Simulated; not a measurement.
# VN (Fm-3m): from the first guess to the electronic structure

What volume does VN (Fm-3m) take, and is it a metal or an insulator at this level? The pressure is brought towards zero step by step, and the electronic structure follows.

Method: DFT PBE, scalar-relativistic, plane waves, PAW.

Spin polarisation is switched off on purpose.

**Experimental background.**

From a printed reference work (textbook), for a bulk crystal of VN: lattice constant a 4.121 Å.

How close the calculation comes is told at the end.

### Step 1. The system as given

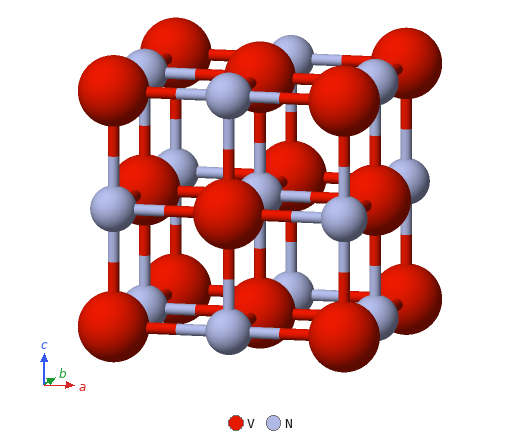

Start, viewed slightly off an axis; vanadium red, nitrogen light blue. Atoms on the faces are drawn again on the opposite ones. The cell drawn here is the conventional one, which holds 4 of the cells typed in the input.

Coordinates:

```xyz
2
Lattice="0.0000 2.0640 2.0640 2.0640 0.0000 2.0640 2.0640 2.0640 0.0000" Properties=species:S:1:pos:R:3 pbc="T T T"
V     0.0000    0.0000    0.0000
N     2.0640    2.0640    2.0640
```

### Step 2. At the starting volume

File input.yaml:

```yaml
crystal:
  lattice:
    - [0.0, 2.064, 2.064]
    - [2.064, 0.0, 2.064]
    - [2.064, 2.064, 0.0]
  atoms:
    - { symbol: V, position: [0.0, 0.0, 0.0] }
    - { symbol: "N", position: [0.5, 0.5, 0.5] }
basis:
  ecutwfc: 420
  ecutrho_ratio: 4
kpoints:
  mp_grid: { grid: [14, 14, 14] }
hamiltonian:
  xc: pbe
scf:
  occupations: { method: gaussian, width: 0.05 }
output:
  forces: true
  stress: true
  eigenvalues: true
```

The run is started by

```bash
> dft run input.yaml --threads 1 --pin off --max-ram 2560MiB --backend cpu --events-out ev --progress --plain --runs-dir out
```

The program printed, cut to the lines that bear on the results:

```text
Warning: RAYON_NUM_THREADS=1 ignored (pool sized by the plan → 1); use --threads N
[...]
Pseudopotentials: kind: paw
Pseudopotential: V, paw, valence charge 13, recommended cutoff 420 eV (normal), V.paw
Pseudopotential: N, paw, valence charge 5, recommended cutoff 420 eV (normal), N.paw
Functional definition: PBE
[...]
Crystal: 2 atoms, lattice volume = 17.586 Å³
Basis set: ecut = 420 eV, 331 PW (Γ), exchange–correlation on 40×40×40 points (8 copies of the dense FFT grid, shifted against one another)
Bands: 13, of which v1, the nominal top of the filled ones, is band 9 counted from 1 (8 counted from 0)
Symmetry: 48 space group operations
Space group: Fm-3m (ITA 225), of the structure as read, at distance tolerance 2.6e-5 Å
k-points: 104 of 2744
[...]
SCF iter   1: F=—  HF=-3298.350117 eV  |F-HF|=—  |Δ(HF+E_count)|=         —  Δρ=3.60e-3  dr2=3.97e-4  ethr=1.77e-3  ⟨swp⟩=4.4  Hψ=13869  notcnv=0
[...]
SCF iter   6: F=-3298.350518 eV  HF=-3298.350518 eV  |F-HF|=1.32e-11  |Δ(HF+E_count)|=  2.68e-11  Δρ=6.10e-7  dr2=3.72e-11  ethr=3.59e-12  ⟨swp⟩=3.8  Hψ=5609  notcnv=0
[...]
SCF converged after 6 iterations
Free energy (F): -3298.350518 eV
[...]
E sigma→0 (E₀):  -3298.349549 eV
Entropy (-TS):   -0.001938 eV (-0.969 meV/atom)
Fermi energy:    18.375525 eV
[...]
--- Forces (eV/Å), atoms counted from 1 ---
  atom   1  V     -0.00000000     0.00000000     0.00000000
  atom   2  N      0.00000000     0.00000000     0.00000000
[...]
--- Stress (GPa, compression-positive) ---
       -2.560529       0.000000      -0.000000
        0.000000      -2.560529       0.000000
        0.000000       0.000000      -2.560529
  P = ⅓ Tr σ = -2.5605 GPa (-25.605 kbar)
--- Band table (eV; the first three rows and the last of 104) ---
  k-point 0: bands = ["-47.0458", "-20.6811", "-20.6811", "-20.6811", "0.4257", "16.1440", "16.1440", "16.1440", "16.8415", "16.8415", "16.8415", "17.9029", "17.9029", "24.2497", "32.3894", "38.0317", "38.0317"]
[...]
```

Wall time 6.4 s (1 thread of AMD EPYC (Zen 3), shared host); peak memory 0.32 GiB.

In short: volume 8.793 Å³/atom, pressure -2.56 GPa, metallic.

### Step 3. Volume 8.643 Å³/atom

Edit input.yaml of step 2 so:

```diff
@@ -2,5 +2,5 @@
   lattice:
-    - [0.0, 2.064, 2.064]
-    - [2.064, 0.0, 2.064]
-    - [2.064, 2.064, 0.0]
+    - [0.0, 2.052188242, 2.052188242]
+    - [2.052188242, 0.0, 2.052188242]
+    - [2.052188242, 2.052188242, 0.0]
   atoms:
```

The run is started by

```bash
> dft run input.yaml --threads 1 --pin off --max-ram 2560MiB --backend cpu --events-out ev --progress --plain --runs-dir out
```

The program printed, cut to the lines that bear on the results:

```text
Warning: RAYON_NUM_THREADS=1 ignored (pool sized by the plan → 1); use --threads N
[...]
[... 4 set-up lines as earlier in the session ...]
[...]
Crystal: 2 atoms, lattice volume = 17.285 Å³
Basis set: ecut = 420 eV, 331 PW (Γ), exchange–correlation on 40×40×40 points (8 copies of the dense FFT grid, shifted against one another)
Bands: 13, of which v1, the nominal top of the filled ones, is band 9 counted from 1 (8 counted from 0)
[... 2 set-up lines as earlier in the session ...]
k-points: 104 of 2744
[...]
SCF iter   1: F=—  HF=-3298.349834 eV  |F-HF|=—  |Δ(HF+E_count)|=         —  Δρ=3.58e-3  dr2=4.02e-4  ethr=1.77e-3  ⟨swp⟩=4.4  Hψ=13926  notcnv=0
[...]
SCF iter   6: F=-3298.350245 eV  HF=-3298.350245 eV  |F-HF|=3.97e-10  |Δ(HF+E_count)|=   2.21e-9  Δρ=2.60e-6  dr2=6.40e-10  ethr=1.00e-10  ⟨swp⟩=4.6  Hψ=6614  notcnv=0
[...]
SCF converged after 6 iterations
Free energy (F): -3298.350245 eV
[...]
E sigma→0 (E₀):  -3298.349306 eV
Entropy (-TS):   -0.001877 eV (-0.939 meV/atom)
Fermi energy:    18.752393 eV
[...]
--- Forces (eV/Å), atoms counted from 1 ---
  atom   1  V     -0.00000000     0.00000000    -0.00000000
  atom   2  N      0.00000000     0.00000000    -0.00000000
[...]
--- Stress (GPa, compression-positive) ---
        2.867164       0.000000      -0.000000
        0.000000       2.867164      -0.000000
        0.000000      -0.000000       2.867164
  P = ⅓ Tr σ = 2.8672 GPa (28.672 kbar)
--- Band table (eV; the first three rows and the last of 104) ---
  k-point 0: bands = ["-46.6719", "-20.2979", "-20.2979", "-20.2979", "0.6649", "16.4816", "16.4816", "16.4816", "17.1760", "17.1760", "17.1760", "18.2663", "18.2663", "24.8210", "32.8033", "38.6131", "38.6131"]
[...]
```

Wall time 7.1 s (1 thread of AMD EPYC (Zen 3), shared host); peak memory 0.33 GiB.

In short: volume 8.643 Å³/atom, pressure 2.87 GPa, a metal on this mesh.

### Step 4. Volume 8.720 Å³/atom

Edit input.yaml of step 3 so:

```diff
@@ -2,5 +2,5 @@
   lattice:
-    - [0.0, 2.052188242, 2.052188242]
-    - [2.052188242, 0.0, 2.052188242]
-    - [2.052188242, 2.052188242, 0.0]
+    - [0.0, 2.0583051407, 2.0583051407]
+    - [2.0583051407, 0.0, 2.0583051407]
+    - [2.0583051407, 2.0583051407, 0.0]
   atoms:
```

The run is started by

```bash
> dft run input.yaml --threads 1 --pin off --max-ram 2560MiB --backend cpu --events-out ev --progress --plain --runs-dir out
```

The program printed, cut to the lines that bear on the results:

```text
Warning: RAYON_NUM_THREADS=1 ignored (pool sized by the plan → 1); use --threads N
[...]
[... 4 set-up lines as earlier in the session ...]
[...]
Crystal: 2 atoms, lattice volume = 17.441 Å³
Basis set: ecut = 420 eV, 331 PW (Γ), exchange–correlation on 40×40×40 points (8 copies of the dense FFT grid, shifted against one another)
Bands: 13, of which v1, the nominal top of the filled ones, is band 9 counted from 1 (8 counted from 0)
[... 2 set-up lines as earlier in the session ...]
k-points: 104 of 2744
[...]
SCF iter   1: F=—  HF=-3298.351221 eV  |F-HF|=—  |Δ(HF+E_count)|=         —  Δρ=3.59e-3  dr2=3.98e-4  ethr=1.77e-3  ⟨swp⟩=4.4  Hψ=13910  notcnv=0
[...]
SCF iter   6: F=-3298.351615 eV  HF=-3298.351615 eV  |F-HF|=5.91e-12  |Δ(HF+E_count)|=  3.06e-10  Δρ=3.43e-7  dr2=1.37e-11  ethr=2.40e-12  ⟨swp⟩=3.8  Hψ=6533  notcnv=0
[...]
SCF converged after 6 iterations
Free energy (F): -3298.351615 eV
[...]
E sigma→0 (E₀):  -3298.350661 eV
Entropy (-TS):   -0.001907 eV (-0.954 meV/atom)
Fermi energy:    18.556286 eV
[...]
--- Forces (eV/Å), atoms counted from 1 ---
  atom   1  V     -0.00000000     0.00000000     0.00000000
  atom   2  N      0.00000000    -0.00000000    -0.00000000
[...]
--- Stress (GPa, compression-positive) ---
        0.002564      -0.000000       0.000000
        0.000000       0.002564       0.000000
        0.000000       0.000000       0.002564
  P = ⅓ Tr σ = 0.0026 GPa (0.026 kbar)
--- Band table (eV; the first three rows and the last of 104) ---
  k-point 0: bands = ["-46.8664", "-20.4973", "-20.4973", "-20.4973", "0.5402", "16.3058", "16.3058", "16.3058", "17.0020", "17.0020", "17.0020", "18.0772", "18.0772", "24.5236", "32.5881", "38.3105", "38.3105"]
[...]
```

It took 5.8 s on 1 thread of AMD EPYC (Zen 3), shared host; peak memory 0.32 GiB.

Read off: volume 8.720 Å³/atom, pressure 0.00 GPa, a metal on this mesh.

### Step 5. The way to zero pressure

```
step  level      mesh  relaxed  volume (Å³/atom)  pressure (GPa)
   2    PBE  14×14×14  nothing             8.793           -2.56
   3    PBE  14×14×14  nothing             8.643            2.87
   4    PBE  14×14×14  nothing             8.720            0.00
```

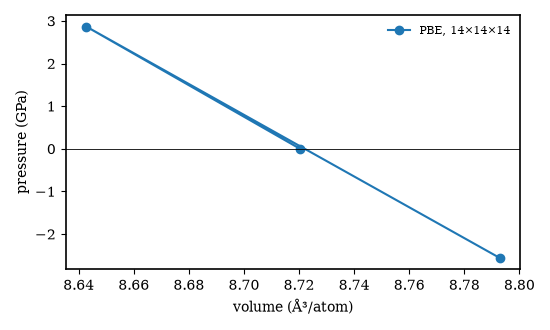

Pressure against volume, run by run.

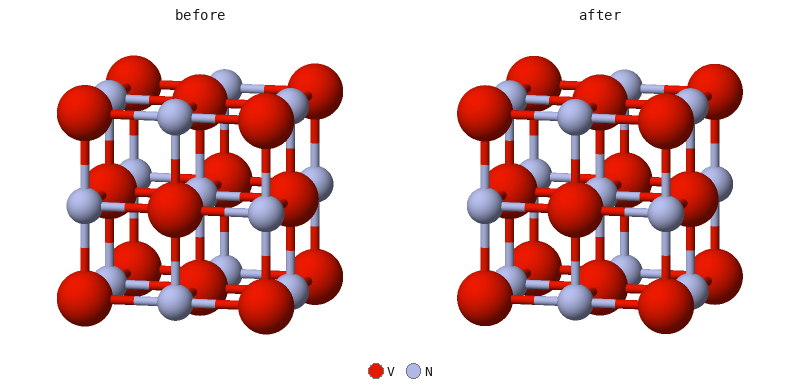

Before and after, drawn at the same scale. Drawn in the start's conventional cell.

How the cell compares, before and after:

| cell as typed | before | after | change |
| --- | --- | --- | --- |
| a (Å) | 2.919 | 2.911 | -0.3 % |
| b (Å) | 2.919 | 2.911 | -0.3 % |
| c (Å) | 2.919 | 2.911 | -0.3 % |
| volume (Å³/atom) | 8.793 | 8.720 | -0.8 % |
| shortest distance (Å) | 2.064 | 2.058 | -0.3 % |
| space group | Fm-3m | Fm-3m | same |

### Step 6. Bands and density of states at the final cell

Edit input.yaml of step 4 so:

```diff
@@ -13,2 +13,7 @@
   mp_grid: { grid: [14, 14, 14] }
+  band_path:
+    path:
+      - [[0.0, 0.0, 0.0], [0.5, 0.0, 0.5], [0.625, 0.25, 0.625]]
+      - [[0.375, 0.375, 0.75], [0.0, 0.0, 0.0], [0.5, 0.5, 0.5], [0.5, 0.25, 0.75], [0.5, 0.0, 0.5]]
+    npoints: 14
 hamiltonian:
@@ -17,2 +22,3 @@
   occupations: { method: gaussian, width: 0.05 }
+  n_extra_bands: 15
 output:
@@ -21 +27,4 @@
   eigenvalues: true
+  populations: true
+  dos: { projected: true, de: 0.02, nscf_kmesh: { grid: [21, 21, 21] } }
+  bader: true
```

The run is started by

```bash
> dft run input.yaml --threads 1 --pin off --max-ram 2560MiB --backend cpu --events-out ev --progress --plain --runs-dir out
```

The program printed:

```text
Warning: RAYON_NUM_THREADS=1 ignored (pool sized by the plan → 1); use --threads N
scf.n_extra_bands = 15 over 9 filled bands (N_el = 18.0): the run solves 24 bands
Engine: dft, x86_64-unknown-linux-gnu
[... 4 set-up lines as earlier in the session ...]
  parameter kappa = 0.804
  parameter beta = 0.06672455060314922
  exchange = pbe_x(kappa = kappa, mu = beta*pi^2/3)
  correlation = pbe_c(beta = beta)
Crystal: 2 atoms, lattice volume = 17.441 Å³
Basis set: ecut = 420 eV, 331 PW (Γ), exchange–correlation on 40×40×40 points (8 copies of the dense FFT grid, shifted against one another)
Bands: 24, of which v1, the nominal top of the filled ones, is band 9 counted from 1 (8 counted from 0)
[... 2 set-up lines as earlier in the session ...]
k-points: 104 of 2744
Non-local potential: V, projectors of the file, l = 0: 3, l = 1: 2, l = 2: 3, l = 3: 1
Non-local potential: N, projectors of the file, l = 0: 2, l = 1: 2, l = 2: 1
PAW form: soft (Blöchl's): semilocal exchange-correlation on the pseudo side does not see the compensation charge
PAW one-centre angular grid: V, 590 points (default); XC on 64 Gauss nodes
PAW one-centre angular grid: N, 110 points (default); XC on 64 Gauss nodes
Initial density: superposition of atomic densities (neutral atoms: chi_scale 0, normalization atom), corrected by the library's trained network
Initial wavefunctions: pseudopotential atomic-orbital guess
Functional: x = pbe(κ = 0.804, μ = 0.2195149727645171), c = pbe(β = 0.06672455060314922)
SCF iter   1: F=—  HF=-3298.351174 eV  |F-HF|=—  |Δ(HF+E_count)|=         —  Δρ=3.59e-3  dr2=3.93e-4  ethr=1.77e-3  ⟨swp⟩=5.0  Hψ=9411  notcnv=0  defer=385
preconditioner: auto → none  [metal: Δε(μ)=0.037 eV  Ē_g=24.780 eV  σ=0.050 eV  W_gap=0.39  n_scr=8 (ndim 8)  ℏωp=28.1 eV  f_vac=0.000  D(μ)=1.53/eV (n_scr^D=14)  sad-step TF]
SCF iter   2: F=—  HF=-3298.351435 eV  |F-HF|=—  |Δ(HF+E_count)|=   2.61e-4  Δρ=2.03e-3  dr2=1.41e-4  ethr=2.19e-6  ⟨swp⟩=1.3  Hψ=3419  notcnv=0  defer=585
SCF iter   3: F=—  HF=-3298.351604 eV  |F-HF|=—  |Δ(HF+E_count)|=   1.69e-4  Δρ=1.20e-4  dr2=9.30e-7  ethr=7.85e-7  ⟨swp⟩=1.9  Hψ=2020  notcnv=0  defer=585
SCF iter   4: F=—  HF=-3298.351615 eV  |F-HF|=—  |Δ(HF+E_count)|=   1.05e-5  Δρ=2.83e-5  dr2=6.81e-8  ethr=5.17e-9  ⟨swp⟩=2.3  Hψ=2499  notcnv=0  defer=585
iter 5 did not close the SCF: its close was put off for the readings that it lacked (scf_convergence_deferred on its scf_iter line)
SCF iter   5: F=-3298.351615 eV  HF=-3298.351615 eV  |F-HF|=1.37e-9  |Δ(HF+E_count)|=   1.50e-8  Δρ=3.88e-6  dr2=1.79e-9  ethr=3.78e-10  ⟨swp⟩=2.6  Hψ=2621  notcnv=0  defer=585
SCF iter   6: F=-3298.351615 eV  HF=-3298.351615 eV  |F-HF|=8.50e-11  |Δ(HF+E_count)|=  1.02e-10  Δρ=9.21e-7  dr2=1.11e-10  ethr=9.96e-12  ⟨swp⟩=5.9  Hψ=9470  notcnv=0
SCF 1 converged in 6 iterations: F = -3298.351615 eV  dr2 = 1.11e-10
NSCF: frozen V_eff on 86 k-points
NSCF: frozen V_eff on 286 k-points
SCF converged after 6 iterations
Free energy (F): -3298.351615 eV
Harris-Foulkes:  -3298.351615 eV  (|F-HF|=8.50e-11)
Internal energy: -3298.349708 eV  (E = F + TS)
E sigma→0 (E₀):  -3298.350661 eV
Entropy (-TS):   -0.001907 eV (-0.954 meV/atom)
Fermi energy:    18.556287 eV
--- Per-component energies (eV) ---
  E_band       = -102.020589
  E_kinetic    = 469.753828
  E_local      = -953.099949  (includes V_loc(G=0)·N_el)
  E_nonlocal   = -1.528335
  E_hartree    = 421.089742
  E_xc         = -191.767827
  E_vxc        = -243.532879  (∫ρ·V_xc dr)
  E_paw        = -1239.385955  (= ΣΔE_a)
  E_vpaw       = -215.792921  (= ΣTr[D̂ρ^β])
  E_aug_tail   = 0.000343  (compensation charges beyond the density's cutoff)
  E_ewald      = -1803.411554
  E_smearing   = -0.001907  (= −TS)
  E_closure    = -0.000000  (closes the sum)
  Σ components = -3298.351615   (vs F -3298.351615, Δ=0.00e0)
--- Forces (eV/Å), atoms counted from 1 ---
  atom   1  V     -0.00000000     0.00000000    -0.00000000
  atom   2  N      0.00000000     0.00000000    -0.00000000
  max |Σ_I F_I| component: 4.73e-30 eV/Å
--- Stress (GPa, compression-positive) ---
        0.002640       0.000000       0.000000
        0.000000       0.002640      -0.000000
       -0.000000       0.000000       0.002640
  P = ⅓ Tr σ = 0.0026 GPa (0.026 kbar)
--- Band table (eV; the first three rows and the last of 104) ---
  k-point 0: bands = ["-46.8664", "-20.4973", "-20.4973", "-20.4973", "0.5402", "16.3058", "16.3058", "16.3058", "17.0020", "17.0020", "17.0020", "18.0772", "18.0772", "24.5236", "32.5881", "38.3105", "38.3105", "38.3105", "45.7910", "45.7910", "46.5981", "46.5981", "46.5981", "55.2782"]
  k-point 1: bands = ["-46.8627", "-20.5230", "-20.4996", "-20.4996", "0.6449", "15.5741", "15.7219", "15.7219", "17.1655", "17.1655", "17.4430", "18.6555", "18.6555", "24.7954", "32.5512", "38.1998", "38.1998", "38.3143", "44.3150", "44.3150", "46.8072", "48.3414", "48.3414", "54.8880"]
  k-point 2: bands = ["-46.8524", "-20.5944", "-20.5061", "-20.5061", "0.9479", "14.3713", "14.8275", "14.8275", "17.4386", "17.4386", "17.9131", "19.7296", "19.7296", "25.4594", "32.3058", "37.7645", "37.7645", "38.5813", "43.0165", "43.0165", "47.3599", "50.5631", "50.5631", "53.8888"]
  k-point 103: bands = ["-46.7671", "-20.8231", "-20.7650", "-20.6736", "2.7644", "12.1428", "12.4911", "12.6413", "18.2176", "19.0501", "19.7687", "20.6691", "21.4197", "30.6820", "30.9597", "31.4960", "35.6989", "40.5148", "41.5924", "47.9704", "51.1229", "51.4502", "54.4583", "54.8472"]
--- Löwdin populations: 2 sites ---
  site symbol       q [e]
     0      V     12.1235
     1      N      5.7997
  spilling = 0.004268 (of n_electrons = 18.000000)
--- Bader charges: 2 sites ---
  site symbol  charge [e]  shift [e]
     0      V      1.6172     0.0004
     1      N     -1.6172     0.0004
  estimated error of the sums over rays = 4.1e-4 e
```

Run time: 47 s. Hardware: 1 thread of AMD EPYC (Zen 3), shared host; peak memory 0.34 GiB.

Result: volume 8.720 Å³/atom, pressure 0.00 GPa, no gap.

From the band file, the three levels under and over the Fermi level at the path's corners (eV, zero at the Fermi level):

```
point             filled           empty
    Γ  -1.55 -0.48 -0.48            5.97
    X  -3.85 -3.69 -3.69  0.50 1.21 1.21
    U  -6.55 -5.07 -1.20  0.84 1.29 2.65
    K  -6.55 -5.07 -1.20  0.84 1.29 2.65
    L  -8.95 -6.13 -6.13  0.58 0.58 1.46
    W  -6.26 -6.26 -6.01  0.12 0.12 1.21
```

Empty levels over 7.0 eV are left out.

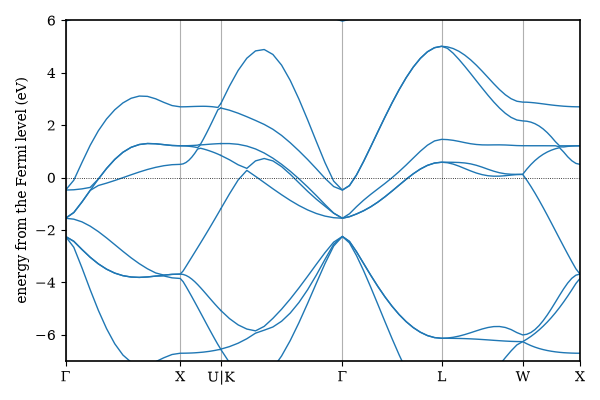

Bands along the path. Levels are joined in order of energy over 14 intervals a leg, so crossings can look like kinks. Deeper bands lie below the window.

The density of states, summed over windows 1 eV wide (Fermi level at zero):

```
from  to  total  V 3d  N 2p
  -7  -6   1.21  0.30  0.83
  -6  -5   2.27  0.83  1.38
  -5  -4   0.97  0.32  0.62
  -4  -3   0.29  0.09  0.20
  -3  -2   0.22  0.14  0.07
  -2  -1   0.57  0.47  0.09
  -1   0   1.12  0.97  0.13
   0   1   2.49  2.26  0.19
   1   2   2.30  1.88  0.36
   2   3   1.13  0.77  0.21
   3   4   1.26  0.79  0.32
   4   5   0.90  0.52  0.33
   5   6   0.01  0.01  0.00
```

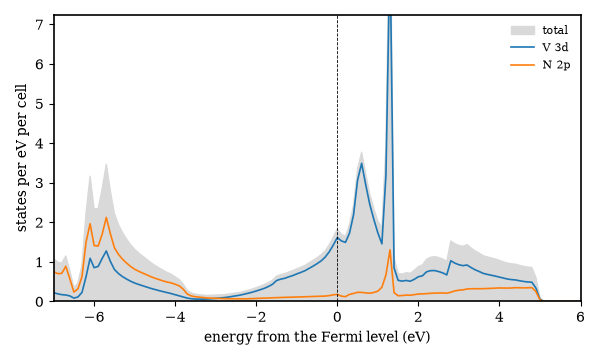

Total and projected density of states, in bins of 0.1 eV; states under -7 eV are not shown. The tallest peak, 10 states per eV at 1.3 eV, runs off the scale.

The projection uses the shells of the potentials' files: it has no valence p orbitals on V, so such weight is missing from the shares.

### Step 7. Results

| quantity | value |
| --- | --- |
| space group | Fm-3m (No. 225) |
| conventional cell | a = 4.117 Å, b = 4.117 Å, c = 4.117 Å, α = 90.00°, β = 90.00°, γ = 90.00° |
| volume | 8.720 Å³/atom |
| pressure | 0.00 GPa |
| gap | none (metal) |
| states at the Fermi level | 1.9 per eV per cell |
| Bader charges | V +1.62; N -1.62 e |

What this shows: Over the 3 runs shown the cell moved from 8.79 to 8.72 Å³/atom, a change of -0.8 %, where the pressure is zero within 0.01 GPa. It comes out metallic; the largest share of the states at the Fermi level is V 3d (90 % of the projected weight). V gives up the most charge, +1.62 e by Bader's partition. Against the measured lattice constant a of VN, 4.121 Å (a printed reference work (textbook)), the calculated 4.117 Å is off by -0.1 %. The calculation is for 0 K without zero-point motion. Spin polarisation wasn't allowed in this run.
